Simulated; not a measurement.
# GaAs: the cost of one run

Computed with an electronic-structure code (DFT PBEsol, scalar-relativistic, plane waves, PAW, unless a step's input says otherwise).

8 further runs of the same task are left out: 8 set aside as unsound or not needed.

**1. The structure to begin with**

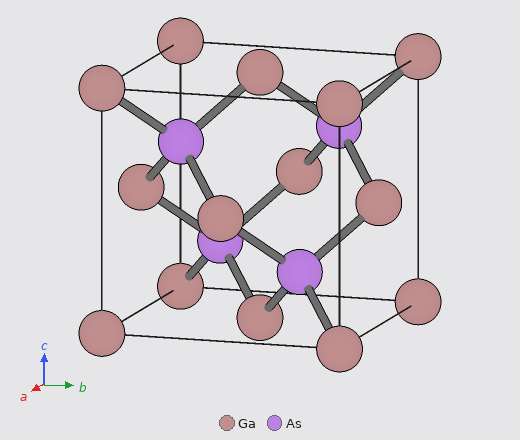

The starting structure, seen slightly off an axis (gallium pink, arsenic purple). Atoms on the faces are drawn again on the opposite ones. The cell drawn here is the conventional one.

As a file:

```
Ga As
1.0
     0.00000    2.87509    2.87509
     2.87509    0.00000    2.87509
     2.87509    2.87509    0.00000
Ga As
1 1
Direct
  0.00000 0.00000 0.00000
  0.75000 0.75000 0.75000
```

The structure comes from the Materials Project (structure only).

(A quick probe on a coarse mesh, which set the mesh and smearing, is not shown.)

**3. The relaxation**

Contents of input.yaml:

```yaml
crystal:
  lattice:
    - [0.0, 2.87509105, 2.87509105]
    - [2.87509105, 0.0, 2.87509105]
    - [2.87509105, 2.87509105, 0.0]
  atoms:
    - { symbol: Ga, position: [0.0, 0.0, 0.0] }
    - { symbol: As, position: [0.75, 0.75, 0.75] }
basis:
  ecutwfc: 420
kpoints:
  mp_grid: { grid: [10, 10, 10] }
hamiltonian:
  xc: pbesol
scf:
  occupations: { method: gaussian, width: 0.01 }
output:
  forces: true
  stress: true
  eigenvalues: true
relax:
  adjacent_minimum: "off"
  f_tol: 0.005
  max_steps: 80
  cell: { stress_tol: 0.05 }
```

The run is started by

```bash
> dft run input.yaml --threads 4 --pin off --max-ram 8192MiB --backend cpu --events-out ev --progress --plain --runs-dir out
```

What time and memory should one allow on 4 threads of Intel Xeon at 2.70GHz, shared host?

About 7.4 s, with a peak of 0.44 GiB.
